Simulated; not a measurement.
# NiSb: sliding across a plane, part 2 of 2

The task, for NiSb: relax the cell and slide the crystal rigidly across a (0 0 1) plane.

DFT PBE, scalar-relativistic, plane waves, PAW. The steps go on from the part before.

## 9. Point f = 0.333

input.yaml reads:

```yaml
crystal:
  lattice:
    - [-3.9759714207, 0.0, 0.0]
    - [-1.9879857103, -3.443292255, 0.0]
    - [-1.9877869118, -1.1476493086, 10.313757746]
  atoms:
    - { symbol: Ni, position: [-0.31246875, -0.31246875, 0.9375] }
    - { symbol: Ni, position: [-0.14581875, -0.14581875, 0.4375] }
    - { symbol: Ni, position: [-0.06249375, -0.06249375, 0.1875] }
    - { symbol: Ni, position: [-0.22914375, -0.22914375, 0.6875] }
    - { symbol: Sb, position: [0.3125020833, 0.3125020833, 0.0625] }
    - { symbol: Sb, position: [0.1458520833, 0.1458520833, 0.5625] }
    - { symbol: Sb, position: [0.5625104167, 0.5625104167, 0.3125] }
    - { symbol: Sb, position: [0.3958604167, 0.3958604167, 0.8125] }
basis:
  ecutwfc: 420
kpoints:
  mp_grid: { grid: [14, 14, 5] }
hamiltonian:
  xc: pbe
scf:
  occupations: { method: gaussian, width: 0.15 }
output:
  forces: true
  stress: true
  eigenvalues: true
```

The run is started by

```console
> dft run input.yaml --threads 2 --pin off --max-ram 5120MiB --backend cpu --events-out ev --progress --plain --runs-dir out
```

The program printed, cut to the lines that bear on the results:

```text
Warning: RAYON_NUM_THREADS=2 ignored (pool sized by the plan → 2); use --threads N
[...]
Pseudopotentials: kind: paw
Pseudopotential: Ni, paw, valence charge 18, recommended cutoff 420 eV (normal), Ni.paw
Pseudopotential: Sb, paw, valence charge 15, recommended cutoff 420 eV (normal), Sb.paw
Functional definition: PBE
[...]
Crystal: 8 atoms, lattice volume = 141.200 Å³
Basis set: ecut = 420 eV, 2783 PW (Γ), exchange–correlation on 54×54×144 points (8 copies of the dense FFT grid, shifted against one another)
Bands: 80, of which v1, the nominal top of the filled ones, is band 66 counted from 1 (65 counted from 0)
Symmetry: 2 space group operations
Space group: Cm (ITA 8), of the structure as read, at distance tolerance 5.2e-5 Å
k-points: 267 of 980 (time reversal used)
[...]
SCF converged after 9 iterations
Free energy (F): -49297.353598 eV
[...]
E sigma→0 (E₀):  -49297.324067 eV
Entropy (-TS):   -0.059061 eV (-7.383 meV/atom)
Fermi energy:    14.701776 eV
[...]
--- Forces (eV/Å), atoms counted from 1 ---
  atom   1  Ni     0.00060835     0.00035123    -0.09848420
  atom   2  Ni    -0.00040958    -0.00023647     0.08116361
  atom   3  Ni    -0.00089239    -0.00051522    -0.03157165
  atom   4  Ni     0.00095181     0.00054953    -0.04564486
  atom   5  Sb     0.00036392     0.00021011     3.03742027
  atom   6  Sb    -0.00069000    -0.00039837    -0.20869535
  atom   7  Sb     0.00115062     0.00066431     0.28449812
  atom   8  Sb    -0.00108267    -0.00062508    -3.01866118
[...]
--- Stress (GPa, compression-positive) ---
        1.350867       0.006006       0.008185
        0.006006       1.343932       0.004726
        0.008185       0.004725      10.313342
  P = ⅓ Tr σ = 4.3360 GPa (43.360 kbar)
--- Band table (eV; the first three rows and the last of 267) ---
[...]
```

Wall time 3 min (2 threads of Arm Neoverse V1, shared host); peak memory 2 GiB.

## 10. At f = 0.500

input.yaml reads:

```yaml
crystal:
  lattice:
    - [-3.9759714207, 0.0, 0.0]
    - [-1.9879857103, -3.443292255, 0.0]
    - [-2.9819785655, -1.7216461275, 10.313757746]
  atoms:
    - { symbol: Ni, position: [-0.46875, -0.46875, 0.9375] }
    - { symbol: Ni, position: [-0.21875, -0.21875, 0.4375] }
    - { symbol: Ni, position: [-0.09375, -0.09375, 0.1875] }
    - { symbol: Ni, position: [-0.34375, -0.34375, 0.6875] }
    - { symbol: Sb, position: [0.3020833333, 0.3020833333, 0.0625] }
    - { symbol: Sb, position: [0.0520833333, 0.0520833333, 0.5625] }
    - { symbol: Sb, position: [0.5104166667, 0.5104166667, 0.3125] }
    - { symbol: Sb, position: [0.2604166667, 0.2604166667, 0.8125] }
basis:
  ecutwfc: 420
kpoints:
  mp_grid: { grid: [14, 14, 5] }
hamiltonian:
  xc: pbe
scf:
  occupations: { method: gaussian, width: 0.15 }
output:
  forces: true
  stress: true
  eigenvalues: true
```

The run is started by

```console
> dft run input.yaml --threads 2 --pin off --max-ram 5120MiB --backend cpu --events-out ev --progress --plain --runs-dir out
```

The program printed, cut to the lines that bear on the results:

```text
Warning: RAYON_NUM_THREADS=2 ignored (pool sized by the plan → 2); use --threads N
[...]
[... 4 set-up lines as earlier in the session ...]
[...]
Crystal: 8 atoms, lattice volume = 141.200 Å³
Basis set: ecut = 420 eV, 2759 PW (Γ), exchange–correlation on 54×54×150 points (8 copies of the dense FFT grid, shifted against one another)
Bands: 80, of which v1, the nominal top of the filled ones, is band 66 counted from 1 (65 counted from 0)
[... 2 set-up lines as earlier in the session ...]
k-points: 267 of 980 (time reversal used)
[...]
SCF converged after 10 iterations
Free energy (F): -49291.240659 eV
[...]
E sigma→0 (E₀):  -49291.214671 eV
Entropy (-TS):   -0.051976 eV (-6.497 meV/atom)
Fermi energy:    14.616462 eV
[...]
--- Forces (eV/Å), atoms counted from 1 ---
  atom   1  Ni   -16.68138221    -9.63100051   -21.95176574
  atom   2  Ni    -0.05817603    -0.03358795     0.02400399
  atom   3  Ni    -0.32526785    -0.18779348     0.03789516
  atom   4  Ni    -0.02241579    -0.01294176    -0.17975374
  atom   5  Sb    16.86098169     9.73469232    23.40320645
  atom   6  Sb     0.02902808     0.01675937     0.04605636
  atom   7  Sb    -0.05763514    -0.03327567    -0.07719345
  atom   8  Sb     0.25491132     0.14717312    -1.30241078
[...]
--- Stress (GPa, compression-positive) ---
       20.199455      10.681557      23.524754
       10.681557       7.865455      13.582023
       23.524756      13.582024      36.882776
  P = ⅓ Tr σ = 21.6492 GPa (216.492 kbar)
--- Band table (eV; the first three rows and the last of 267) ---
[...]
```

Wall time 3.3 min (2 threads of Arm Neoverse V1, shared host); peak memory 2 GiB.

## 11. All points together

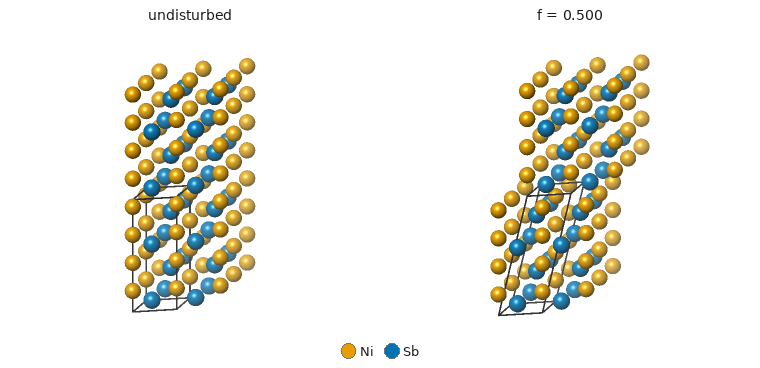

The undisturbed cell and the costliest point of the scan, at one scale, with neighbouring cells.

Collected from the runs (energy zero: the undisturbed cell):

```
    f  γ (mJ/m²)  shear traction (GPa)
0.000          0                   0.0
0.167       1235                  14.5
0.333       1847                   0.0
0.500       9001                 222.9
```

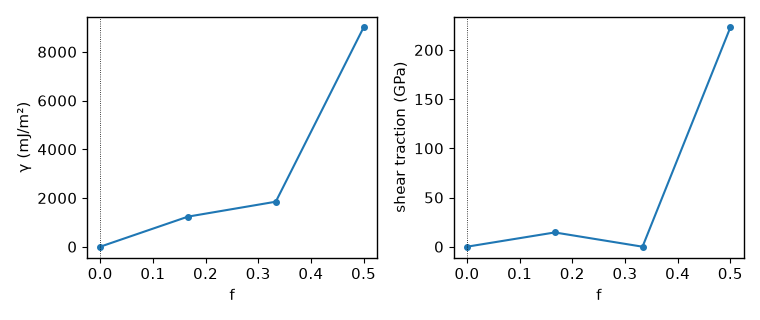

γ and shear traction along the scan.

## 12. Outcome

What follows sums up all 2 parts. Changes of volume or cell count from the first structure of part 1.

| quantity | value |
| --- | --- |
| relaxed cell | a = 3.976 Å, b = 3.976 Å, c = 5.157 Å, α = 90.00°, β = 90.00°, γ = 120.00° |
| space group (0.01 Å) | P6_3/mmc (No. 194) |
| volume | 17.65 Å³/atom |
| formation energy (elements from runs with the same settings, not shown) | -0.26 eV/atom |
| highest fault energy sampled | 9001 mJ/m² at f = 0.500 |
| largest shear traction sampled | 222.9 GPa |
| step 4, run with ecutwfc 400 eV, mp_grid.grid [6, 6, 4], mixing.algorithm broyden, mixing.beta 0.3, mixing.ndim 8 (against step 3) | +6.2 meV/atom |
| step 6, run with xc_grid 3, chi_scale 0.3 (against step 5) | 0.0 meV/atom |

In words: Relaxation raised the volume by 2.2 %. PBE usually gives cells somewhat too large. Measured lattice constant a of NiSb: 3.942 Å (300 K; a printed reference work, data compilation). This calculation gives 3.976 Å (+0.9 %). That is the cell relaxed with PBE, without thermal expansion or zero-point motion. Of the points run, the one at f = 0.500 is highest, 9001 mJ/m². The values are for rigid blocks: relaxation normal to the plane would bring them down. Spin-orbit coupling is left out for Sb. A spin-polarised run here lost its starting moments, which speaks against magnetism, though one start doesn't rule it out. Where forces pass 15 eV/Å atoms stand far too close, the PAW spheres overlap strongly and those numbers are rough.
